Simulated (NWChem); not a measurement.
# One shape, several levels: CaF (SMILES [F][Ca])

Wanted: a comparison of 3 runs (UHF/def2-SVP, UHF/def2-TZVP, UPBE0/def2-SVP) of CaF. 

The calculation is run with NWChem 7.3.0.

1 further run of the same task is left out (it didn't finish). Runs told in other sessions of the task aren't counted.

**What is known from experiment.**

CaF is a diatomic radical with a ²Σ⁺ ground state. Millimetre and submillimetre absorption by the gas, made by reacting metal vapour with fluorine atoms, gives a compiled rotational constant B₀ of 10.2675 GHz for the main isotopologue [7]. This constant includes zero-point vibration; the equilibrium constant is larger by roughly 0.04 GHz. A compiled equilibrium bond length of 1.967 Å from ultraviolet spectroscopy [4] is too long, by roughly 0.015 Å, to agree with this rotational constant.

Compiled energies for separation into Ca and F are 125 kcal/mol [6] and 127 kcal/mol [5]. Zero-point energy places the dissociation energy at 0 K roughly 0.8 kcal/mol below the depth of the potential well. The compiled enthalpy of formation of the gas is −65.0 kcal/mol at 298.15 K and −64.76 kcal/mol at 0 K [1].

The compiled electronic g-values, expressed as differences from 2, are (20 ± 5) × 10⁻⁴ parallel to the axis and (0 ± 10) × 10⁻⁴ perpendicular to it [3]; they probably come from molecules isolated in a solid matrix, not from the free gas. Because the reference is 2, the parallel value agrees with that of the free electron.

In the lowest level of A ²Π₁/₂ (v′ = 0), the ¹⁹F hyperfine interval between F = 1 and F = 0 is 4.8 ± 1.1 MHz, obtained by fitting a model to laser-induced fluorescence measured over a range of intensities in a pulsed supersonic beam [2].

Sources

[1] a printed reference work, on thermochemical properties of cadmium and calcium compounds
[2] "Lifetime of the A(v'=0) state and Franck-Condon factor of the A-X(0-0) transition of CaF measured by the saturation of laser-induced fluorescence" (2008, arXiv:0809.1150)
[3] a printed reference work, on relativistic calculation of molecular electronic g-tensors
[4] a printed reference work, on gas-phase structures of small inorganic molecules
[5] a printed reference work, on bond energies and atomization of binary compounds
[6] a printed reference work, on flame atomization and dissociation of metal compounds
[7] a printed reference work, on millimeter-wave rotational spectroscopy of metal-containing small molecules

This is context; the session makes no direct comparison.

## Step 1: The system as given

CaF: 2 atoms, total charge 0, spin state doublet. As SMILES, `[F][Ca]`. The coordinates come from a PBE0-D4/def2-TZVP relaxation.

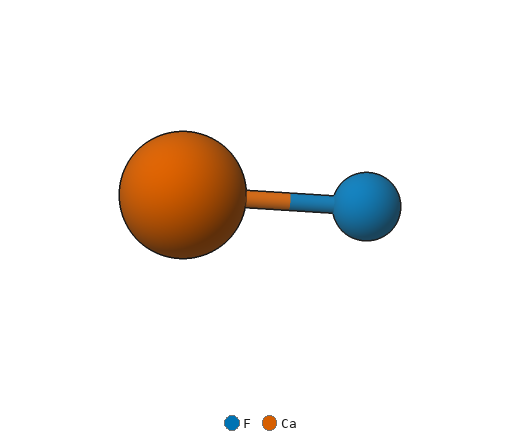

Viewed from a chosen angle; fluorine blue, calcium orange.

## Step 2: Energy and forces at UHF/def2-SVP (run 1)

Input file calc.xyz:

```xyz
2

F      0.000000     0.000000    -0.048360
Ca     0.000000     0.000000     1.901310
```

Input file run.py:

```python
from ase.io import read
from ase.calculators.nwchem import NWChem

atoms = read('calc.xyz')

calc = NWChem(
    label='calc',
    theory='scf',
    memory='2200 mb',
    basis='def2-SVP',
    basispar='spherical bse',
    scf={'nopen': '1', 'uhf': None, 'thresh': '1e-08', 'maxiter': '80'},
)
atoms.calc = calc

forces = atoms.get_forces()
print(f"energy = {atoms.get_potential_energy():.6f} eV")
print("forces (eV/A):")
for s, f in zip(atoms.symbols, forces):
    print(f"{s:2s} {f[0]:10.5f} {f[1]:10.5f} {f[2]:10.5f}")
```

On the command line:

```bash
$ export ASE_NWCHEM_COMMAND="nwchem PREFIX.nwi > PREFIX.nwo"
$ python run.py
```

Output:

```text
energy = -21118.599016 eV
forces (eV/A):
F    -0.00000    0.00000   -0.56832
Ca    0.00000   -0.00000    0.56832
```

The calculator wrote calc.nwi:

```
title "calc"

permanent_dir calc

scratch_dir calc

start calc

geometry units angstrom nocenter noautosym noautoz
  F  0.0000000000000000e+00 0.0000000000000000e+00 -4.8360000000000000e-02
  Ca 0.0000000000000000e+00 0.0000000000000000e+00 1.9013100000000001e+00
end

memory 2200 mb

basis spherical bse noprint
   * library def2-SVP
end

scf
  nopen 1
  uhf
  thresh 1e-08
  maxiter 80
end

task scf gradient
```

calc.nwo:

```text
Northwest Computational Chemistry Package (NWChem) 7.3.0
             --------------------------------------------------------

           Job information
           ---------------

    nwchem branch   = 7.3.0
    use scalapack   = T
    input           = calc.nwi
    prefix          = calc.
    data base       = calc/calc.db
    status          = startup
    nproc           =        1

           Memory information
           ------------------

    heap     =     72089600 doubles =      550.0 Mbytes
    stack    =     72089597 doubles =      550.0 Mbytes
    global   =    144179200 doubles =     1100.0 Mbytes (distinct from heap & stack)
    total    =    288358397 doubles =     2200.0 Mbytes
    verify   = yes
    hardfail = no

[... 33 lines left out ...]
            Nuclear Dipole moment (a.u.)
[... 57 lines left out ...]
 1-e energy   =   -1162.345320
[... 7 lines left out ...]
         Quadratically convergent UHF
[... 14 lines left out ...]
       Final UHF  results
[... 3 lines left out ...]
      One electron energy =  -1165.453821075513
[... 1 line left out ...]
 Nuclear repulsion energy =     48.855398513567
[... 37 lines left out ...]
          Final beta eigenvalues
[... 221 lines left out ...]
                     UHF Final Beta Molecular Orbital Analysis
[... 238 lines left out ...]
                              NWChem Gradients Module
                              -----------------------

                                       calc

  wavefunction    =   UHF

                         UHF ENERGY GRADIENTS

    atom               coordinates                        gradient
                 x          y          z           x          y          z
   1 F       0.000000   0.000000  -0.091387    0.000000  -0.000000   0.011052
   2 Ca      0.000000   0.000000   3.592955   -0.000000   0.000000  -0.011052

                 ----------------------------------------
                 |  Time  |  1-e(secs)   |  2-e(secs)   |
                 ----------------------------------------
                 |  CPU   |       0.00   |       0.69   |
                 ----------------------------------------
                 |  WALL  |       0.00   |       0.69   |
                 ----------------------------------------

 Task  times  cpu:        5.7s     wall:        5.7s
 Total times  cpu:        5.7s     wall:        5.7s
```

Wall time 7.2 s (1 thread of Intel Xeon Platinum 8259CL at 2.50GHz (Skylake/Cascade Lake), shared host); peak memory 0.1 GiB.

## Step 3: Energy and gradient at UHF/def2-TZVP (run 2)

Input file mol.xyz:

```xyz
2

F      0.000000     0.000000    -0.048360
Ca     0.000000     0.000000     1.901310
```

Input file mol.nw:

```
START mol
memory 2200 mb

GEOMETRY units angstroms noautosym nocenter noautoz
load mol.xyz
END

BASIS spherical bse
* library def2-TZVP
END

SCF
nopen 1
uhf
thresh 1e-08
maxiter 80
print low
END

TASK scf gradient
```

On the command line:

```bash
$ nwchem mol.nw > mol.out
```

Output:

```text
[...]
  functions       =    67
[...]
  wavefunction    = UHF
[...]
         Total SCF energy =   -776.306504648073
      One electron energy =  -1165.482058829784
      Two electron energy =    340.320155668144
 Nuclear repulsion energy =     48.855398513567
                       Sz =      0.5000
                 Sz(Sz+1) =      0.7500
                      S^2 =      0.7503
[...]
                         UHF ENERGY GRADIENTS
    atom               coordinates                        gradient
                 x          y          z           x          y          z
   1 F       0.000000   0.000000  -0.091387    0.000000  -0.000000   0.014504
   2 Ca      0.000000   0.000000   3.592955   -0.000000   0.000000  -0.014504
 Task  times  cpu:       19.1s     wall:       19.1s
 Total times  cpu:       19.1s     wall:       19.1s
```

It took 20 s on 1 thread of Intel Xeon Platinum 8259CL at 2.50GHz (Skylake/Cascade Lake), shared host; peak memory 0.1 GiB.

## Step 4: Energy and forces at UPBE0/def2-SVP (run 3)

Input file run.nw:

```
start run
memory 2200 mb

geometry noautosym nocenter noautoz
F     0.000000    0.000000   -0.048360
Ca    0.000000    0.000000    1.901310
end

basis spherical bse
* library def2-SVP
end

dft
xc pbe0
mult 2
grid xfine
convergence energy 1e-08
iterations 100
mulliken
end

task dft gradient
```

On the command line:

```bash
$ nwchem run.nw > run.out
```

Output:

```text
[...]
          Wavefunction type:  spin polarized.
          No. of atoms     :     2
          No. of electrons :    29
[...]
          Charge           :     0
          Spin multiplicity:     2
[...]
          AO basis - number of functions:    38
[...]
              XC Information
              --------------
                         PBE0 Method XC Functional
                     Hartree-Fock (Exact) Exchange  0.250
          PerdewBurkeErnzerhof Exchange Functional  0.750
            Perdew 1991 LDA Correlation Functional  1.000 local
           PerdewBurkeErnz. Correlation Functional  1.000 non-local
[...]
 d= 0,ls=0.0,diis     1   -776.9376581489 -8.26D+02  2.74D-02  2.01D-01     1.0
[...]
 d= 0,ls=0.0,diis    11   -777.0449544855 -2.97D-09  3.92D-07  1.36D-11    10.2
[...]
         Total DFT energy =     -777.044954485538
      One electron energy =    -1165.686114118275
           Coulomb energy =      386.165021032546
    Exchange-Corr. energy =      -46.379259913376
 Nuclear repulsion energy =       48.855398513567
[...]
      Total Density - Mulliken Population Analysis
     ---------------------------------------------
    Atom       Charge   Shell Charges
 -----------   ------   -------------------------------------------------------
    1 F    9     9.51   1.99  1.11  0.85  3.31  2.24  0.00
    2 Ca  20    19.49   2.00  2.00  1.99  0.74  0.17  6.00  5.99  0.22  0.25  0.14
[...]
      <S2> =      0.7502 (Exact =     0.7500)
[...]
  wavefunction    = open shell
                         DFT ENERGY GRADIENTS
    atom               coordinates                        gradient
                 x          y          z           x          y          z
   1 F       0.000000   0.000000  -0.091387   -0.000000   0.000000  -0.006408
   2 Ca      0.000000   0.000000   3.592955    0.000000  -0.000000   0.006408
[...]
```

Run time: 13 s. Hardware: 1 thread of Intel Xeon Platinum 8259CL at 2.50GHz (Skylake/Cascade Lake), shared host; peak memory 0.12 GiB.

## Step 5: All runs side by side

```
run           level  iteration cap  module  energy (Eh)  dipole moment (D)  HOMO energy (eV)  LUMO energy (eV)  wall time
  1    UHF/def2-SVP             80     scf  -776.094205               3.60             -5.64              0.16      7.2 s
  2   UHF/def2-TZVP             80     scf  -776.306505                  –                 –                 –       20 s
  3  UPBE0/def2-SVP            100     dft  -777.044954               3.28             -4.14             -1.93       13 s
```

## Step 6: Results

| quantity | value |
| --- | --- |
| run 3: total energy | -777.04495 Eh |
| run 3: dipole moment | 3.28 D |
| run 3: HOMO energy (highest over α and β) | -4.14 eV |
| run 3: LUMO energy (lowest over α and β) | -1.93 eV |
| run 3: ⟨S²⟩ | 0.750 |
| run 3: largest force on an atom | 0.330 eV/Å |

All runs together took 40 s, the longest 20 s.
